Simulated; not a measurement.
# ZnS (P6_3mc): from the first guess to the electronic structure, part 4 of 4

Aim: bring ZnS (P6_3mc) to zero pressure, then compute its bands, density of states and charges.

DFT r²SCAN, scalar-relativistic, plane waves, PAW (the target; the first runs use scalar-relativistic PBE).

## 7. Bands and density of states at the final cell

File input.yaml:

```yaml
crystal:
  lattice:
    - [3.8057251026, 0.0, 0.0]
    - [-1.9028625513, 3.2958546187, 0.0]
    - [0.0, 0.0, 6.2463626872]
  atoms:
    - { symbol: Zn, position: [0.3333333333, 0.6666666667, 0.0053219573] }
    - { symbol: Zn, position: [0.6666666667, 0.3333333333, 0.5053219573] }
    - { symbol: S, position: [0.3333333333, 0.6666666667, 0.3796780427] }
    - { symbol: S, position: [0.6666666667, 0.3333333333, 0.8796780427] }
basis:
  ecutwfc: 500
  ecutrho_ratio: 4
kpoints:
  mp_grid: { grid: [8, 8, 4] }
  band_path:
    path:
      - [[0.0, 0.0, 0.0], [0.5, 0.0, 0.0], [0.33333333, 0.33333333, 0.0], [0.0, 0.0, 0.0], [0.0, 0.0, 0.5], [0.5, 0.0, 0.5], [0.33333333, 0.33333333, 0.5], [0.0, 0.0, 0.5]]
      - [[0.5, 0.0, 0.5], [0.5, 0.0, 0.0]]
      - [[0.33333333, 0.33333333, 0.5], [0.33333333, 0.33333333, 0.0]]
    npoints: 14
hamiltonian:
  xc: r2scan
scf:
  occupations: { method: gaussian, width: 0.05 }
  n_extra_bands: 15
output:
  forces: true
  stress: true
  eigenvalues: true
  populations: true
  dos: { projected: true, de: 0.02, nscf_kmesh: { grid: [12, 12, 6] } }
  bader: true
  write_density: true
  write_potential: true
  elf: true
  volumetric_format: npy
```

Started as:

```sh
$ dft run input.yaml --threads 4 --pin off --max-ram 7168MiB --backend cpu --events-out ev --progress --plain --runs-dir out
```

The log of the run:

```text
Warning: RAYON_NUM_THREADS=4 ignored (pool sized by the plan → 4); use --threads N
scf.n_extra_bands = 15 over 18 filled bands (N_el = 36.0): the run solves 33 bands
Engine: dft, aarch64-unknown-linux-gnu
Pseudopotentials: kind: paw
Pseudopotential: Zn, paw, valence charge 12, recommended cutoff 500 eV (meta_gga), Zn.paw
Pseudopotential: S, paw, valence charge 6, recommended cutoff 500 eV (meta_gga), S.paw
Functional definition: r2SCAN
  parameter k0 = 0.174
  parameter k1 = 0.065
  parameter a1 = 4.9479
  exchange = r2scan_x(k0 = k0, k1 = k1, a1 = a1)
  correlation = r2scan_c
Crystal: 4 atoms, lattice volume = 78.349 Å³
Basis set: ecut = 500 eV, 1973 PW (Γ), exchange–correlation on 120×120×192 points (64 copies of the dense FFT grid, shifted against one another)
Bands: 33, of which v1, the nominal top of the filled ones, is band 18 counted from 1 (17 counted from 0)
Symmetry: 12 space group operations
Space group: P63mc (ITA 186), of the structure as read, at distance tolerance 4.3e-5 Å
k-points: 30 of 256 (time reversal used)
Non-local potential: Zn, projectors of the file, l = 0: 2, l = 1: 2, l = 2: 3, l = 3: 1
Non-local potential: S, projectors of the file, l = 0: 2, l = 1: 2, l = 2: 2
PAW form: soft (Blöchl's): semilocal exchange-correlation on the pseudo side does not see the compensation charge
PAW frozen core: Zn, regenerated for the run's functional (the file was generated under x = pbe(κ = 0.804, μ = 0.2195149727645171), c = pbe(β = 0.06672455060314922))
PAW frozen core: S, regenerated for the run's functional (the file was generated under x = pbe(κ = 0.804, μ = 0.2195149727645171), c = pbe(β = 0.06672455060314922))
PAW one-centre angular grid: Zn, 590 points (default); XC on 261 of its mesh's 2673 points in the sphere
PAW one-centre angular grid: S, 302 points (default); XC on 160 Gauss nodes
Initial density: superposition of atomic densities (neutral atoms: chi_scale 0, normalization atom), corrected by the library's trained network
Initial wavefunctions: pseudopotential atomic-orbital guess
Functional: x = r2scan, c = r2scan; τ floored in thin density (d = 2e-4 eV/Å³)
SCF iter   1: F=—  HF=-8466.893743 eV  |F-HF|=—  |Δ(HF+E_count)|=         —  Δρ=1.56e-2  dr2=9.34e-2  dr2_τ=1.35e-2  ethr=1.77e-3  ⟨swp⟩=6.4  Hψ=5141  notcnv=0  defer=78
preconditioner: auto → Resta (q_TF=auto, 2.397 Å⁻¹)  ε∞=3.4  [insulator: Δε(μ)=2.761 eV  Ē_g=16.162 eV  σ=0.050 eV  W_gap=1.00  n_scr=22 (ndim 8)  ℏωp=25.2 eV  f_vac=0.037  D(μ)=0.00/eV (n_scr^D=0)  ε∞_Penn≈3.4]
SCF iter   2: F=—  HF=-8466.894548 eV  |F-HF|=—  |Δ(HF+E_count)|=   8.05e-4  Δρ=2.41e-3  dr2=3.11e-3  dr2_τ=5.14e-4  ethr=2.59e-4  ⟨swp⟩=2.4  Hψ=1945  notcnv=0  defer=241
SCF iter   3: F=—  HF=-8466.890695 eV  |F-HF|=—  |Δ(HF+E_count)|=   3.85e-3  Δρ=3.16e-3  dr2=3.54e-3  dr2_τ=2.48e-5  ethr=8.64e-6  ⟨swp⟩=2.0  Hψ=1438  notcnv=0  defer=241
SCF iter   4: F=—  HF=-8466.890543 eV  |F-HF|=—  |Δ(HF+E_count)|=   1.52e-4  Δρ=5.57e-4  dr2=1.29e-4  dr2_τ=4.35e-6  ethr=8.64e-6  ⟨swp⟩=1.3  Hψ=818  notcnv=0  defer=241
SCF iter   5: F=—  HF=-8466.890570 eV  |F-HF|=—  |Δ(HF+E_count)|=   2.75e-5  Δρ=1.21e-4  dr2=9.72e-6  dr2_τ=2.90e-7  ethr=3.59e-7  ⟨swp⟩=2.0  Hψ=1290  notcnv=0  defer=241
SCF iter   6: F=—  HF=-8466.890575 eV  |F-HF|=—  |Δ(HF+E_count)|=   4.48e-6  Δρ=3.11e-5  dr2=3.69e-7  dr2_τ=6.86e-9  ethr=2.70e-8  ⟨swp⟩=2.5  Hψ=1303  notcnv=0  defer=241
SCF iter   7: F=-8466.890575 eV  HF=-8466.890575 eV  |F-HF|=7.10e-9  |Δ(HF+E_count)|=   2.34e-7  Δρ=3.42e-6  dr2=9.33e-9  dr2_τ=2.54e-10  ethr=2.78e-10  ⟨swp⟩=13.1  Hψ=6973  notcnv=0
SCF 1 converged in 7 iterations: F = -8466.890575 eV  dr2 = 9.33e-9
NSCF: frozen V_eff on 129 k-points
NSCF: frozen V_eff on 76 k-points
SCF converged after 7 iterations
Free energy (F): -8466.890575 eV
Harris-Foulkes:  -8466.890575 eV  (|F-HF|=7.10e-9)
Internal energy: -8466.890575 eV  (E = F + TS)
E sigma→0 (E₀):  -8466.890575 eV
Fermi energy:    7.011301 eV
--- Per-component energies (eV) ---
  E_band       = -2.576606
  E_kinetic    = 475.162332
  E_local      = -4089.930301  (includes V_loc(G=0)·N_el)
  E_nonlocal   = 1293.314322
  E_hartree    = 1716.435413
  E_xc         = -431.582796
  E_vxc        = -296.452320  (∫ρ·V_xc dr)
  E_paw        = -4919.933331  (= ΣΔE_a)
  E_vpaw       = -832.201779  (= ΣTr[D̂ρ^β])
  E_aug_tail   = -0.000121  (compensation charges beyond the density's cutoff)
  E_vtau       = 14.659319  (kinetic-family band-sum trace: ∫τ·v_τ [+ j·A + Jᵃ·Aᵃ] dr)
  E_ewald      = -2509.771321
  E_core_change = -0.584771  (= ΣΔE_core)
  E_smearing   = -0.000000  (= −TS)
  E_closure    = 0.000000  (closes the sum)
  Σ components = -8466.890575   (vs F -8466.890575, Δ=0.00e0)
--- Forces (eV/Å), atoms counted from 1 ---
  atom   1  Zn     0.00000000    -0.00000000     0.00594605
  atom   2  Zn    -0.00000000     0.00000000     0.00594605
  atom   3  S      0.00000000    -0.00000000    -0.00596273
  atom   4  S     -0.00000000     0.00000000    -0.00596273
  max |Σ_I F_I| component: 3.33e-5 eV/Å
--- Stress (GPa, compression-positive) ---
        0.021230      -0.000000      -0.000000
        0.000000       0.021230       0.000000
       -0.000000       0.000000      -0.047671
  P = ⅓ Tr σ = -0.0017 GPa (-0.017 kbar)
--- Band table (eV; the first three rows and the last of 30) ---
  k-point 0: bands = ["-8.1326", "-7.1703", "-0.9102", "-0.8964", "-0.8964", "-0.8063", "-0.8063", "-0.4077", "-0.4077", "-0.3300", "-0.3300", "-0.1755", "0.1533", "4.7023", "4.7023", "5.5369", "5.6222", "5.6222", "8.3998", "9.2332", "12.3958", "12.3958", "12.6583", "13.8173", "13.8173", "15.4670", "16.0850", "16.0850", "17.4448", "18.3452", "18.3452", "18.9631", "19.9304"]
  k-point 1: bands = ["-8.0106", "-7.3341", "-0.9146", "-0.8869", "-0.8869", "-0.8235", "-0.8235", "-0.6521", "-0.3936", "-0.3936", "-0.3385", "-0.3385", "1.1491", "4.4651", "4.8275", "4.8275", "5.4767", "5.4767", "9.2712", "9.3938", "12.3508", "12.4871", "12.4871", "13.4499", "13.4499", "14.5687", "16.6788", "16.6788", "17.5392", "18.8565", "18.8565", "19.5044", "20.5005"]
  k-point 2: bands = ["-7.6928", "-7.6928", "-0.8766", "-0.8766", "-0.8589", "-0.8589", "-0.8589", "-0.8589", "-0.3633", "-0.3633", "-0.3633", "-0.3633", "2.7239", "2.7239", "5.1421", "5.1421", "5.1421", "5.1421", "9.7228", "9.7228", "12.8499", "12.8499", "12.8499", "12.8499", "12.9515", "12.9515", "18.1357", "18.1357", "18.1357", "18.1357", "18.2718", "18.2718", "22.0227"]
  k-point 29: bands = ["-6.9294", "-6.9294", "-0.7783", "-0.7783", "-0.7063", "-0.7063", "-0.5180", "-0.5180", "-0.3881", "-0.3881", "-0.0581", "-0.0581", "0.7906", "0.7906", "2.6646", "2.6646", "4.1985", "4.1985", "10.5085", "10.5085", "12.3393", "12.3393", "13.3518", "13.3518", "15.6730", "15.6730", "17.2224", "17.2224", "20.0732", "20.0732", "21.6691", "21.6691", "22.7885"]
--- Löwdin populations: 4 sites ---
  site symbol       q [e]
     0     Zn     10.6896
     1     Zn     10.6896
     2      S      7.1213
     3      S      7.1213
  spilling = 0.010509 (of n_electrons = 36.000000)
--- Bader charges: 4 sites ---
  site symbol  charge [e]  shift [e]
     0     Zn      0.9695     0.0044
     1     Zn      0.9695     0.0044
     2      S     -0.9695     0.0044
     3      S     -0.9695     0.0044
  estimated error of the sums over rays = 3.7e-4 e
```

It took 25 s on 4 threads of Arm Neoverse V2, shared host; peak memory 0.63 GiB.

Result: volume 19.587 Å³/atom, pressure 0.00 GPa, gap on the mesh 2.78 eV.

Band energies at the corners of the path (eV from the valence-band top), the three nearest on each side:

```csv
point,filled,empty
Γ,-0.08 0.00 0.00,2.78 3.61 6.77
M,-2.31 -1.73 -0.91,4.04 4.76 5.44
K,-2.38 -2.38 -2.15,4.54 6.46 6.46
A,-0.48 -0.48 -0.48,4.10 4.10 7.23
L,-1.68 -1.66 -1.66,3.95 3.95 5.64
H,-3.13 -1.40 -1.40,4.98 4.98 6.68
```

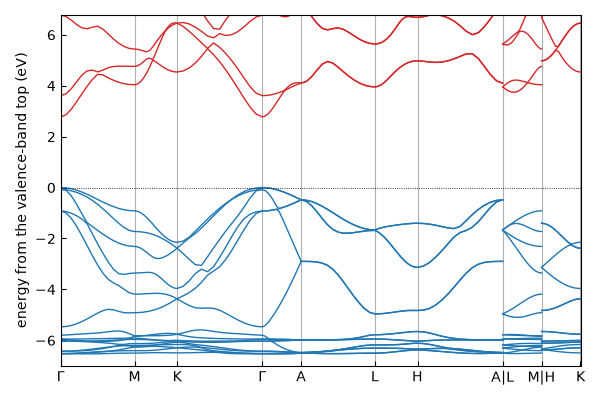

Bands along the path; filled bands blue, empty bands red. Levels are joined in order of energy over 14 intervals a leg, so crossings can look like kinks. Deeper bands lie below the window.

The density of states, summed over windows 1 eV wide (valence-band top at zero):

```csv
from,to,total,Zn 3d,S 3p,Zn 4s
-7,-6,15.89,14.45,1.25,0.16
-6,-5,4.26,3.95,0.15,0.08
-5,-4,2.51,0.47,1.40,0.52
-4,-3,1.54,0.22,1.09,0.13
-3,-2,2.58,0.25,2.12,0.07
-2,-1,3.91,0.34,3.38,0.03
-1,0,1.31,0.12,1.14,0.00
0,1,0.00,0.00,0.00,0.00
1,2,0.00,0.00,0.00,0.00
2,3,0.00,0.00,0.00,0.00
3,4,0.21,0.00,0.03,0.09
4,5,2.87,0.01,0.43,0.99
5,6,1.63,0.00,0.25,0.45
```

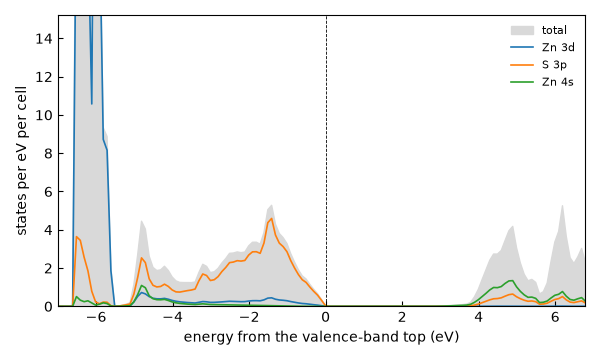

Total and projected density of states, in bins of 0.1 eV; the range shown is -7 to 6.77764 eV. The tallest peak, 39 states per eV at -6.0 eV, runs off the scale.

The projection uses the shells of the potentials' files: it has no valence p orbitals on Zn, so such weight is missing from the shares.

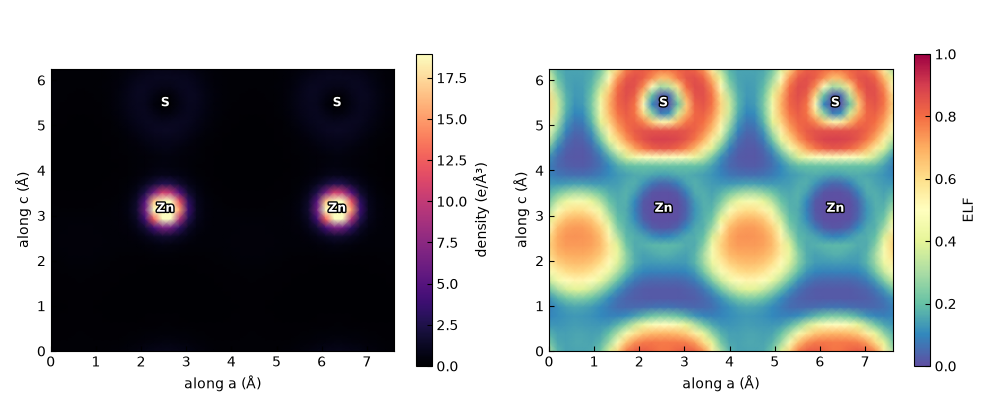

Density (left) and ELF (right) in a lattice plane of the grid's cell (edges 3.81 and 6.25 Å, at 0.333 of the third edge), which holds Zn and S. Only atoms in the plane are labelled; the density scale stops at 18.95 e/Å³. Both are smooth fields of the valence electrons: close to the nuclei they are not physical.

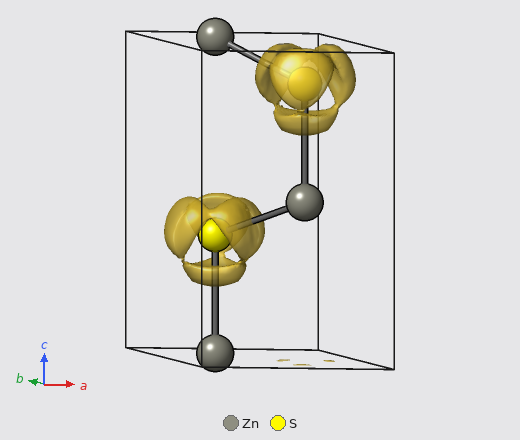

Surface of ELF = 0.84, drawn in one cell.

Outside the cores ELF peaks at 0.90 on the S–Zn line, 0.8 Å from S.

## 8. Outcome

The summary covers parts 1 to 4. Changes of volume or cell count from the first structure of part 1.

```
                     quantity                                                                       value
                  space group                                                            P6_3mc (No. 186)
            conventional cell  a = 3.806 Å, b = 3.806 Å, c = 6.246 Å, α = 90.00°, β = 90.00°, γ = 120.00°
                       volume                                                              19.587 Å³/atom
                     pressure                                                                    0.00 GPa
                          gap                                                 2.78 eV on the path, direct
                Bader charges                                                         Zn +0.97; S -0.97 e
highest ELF outside the cores                                                    0.90, about 0.8 Å from S
```

From the first run shown, the volume went from 19.80 to 19.59 Å³/atom (-1.1 %) in 4 runs, where the pressure is zero within 0.01 GPa. r²SCAN puts the volume about 3 % below the PBE estimate, which also had a coarser mesh. It has a direct gap of 2.78 eV on the path (valence top at Γ, conduction bottom at Γ); the top 0.5 eV of the valence band is led by S 3p (90 % of the projected weight), the lowest 1.5 eV of the conduction band by Zn 4s (63 % of the projected weight). It is the Kohn-Sham gap of a semilocal functional; such gaps usually fall short of measured ones. The Bader partition leaves Zn most positive, at +0.97 e. Against the measured lattice constant c of ZnS, 6.2576 Å (300 K; a printed reference work, data compilation), the calculated 6.246 Å is off by -0.2 %. Against the measured gap of ZnS, 3.911 eV (direct; 4 K; a printed reference work, monograph), the calculated 2.78 eV is off by -29.0 %.
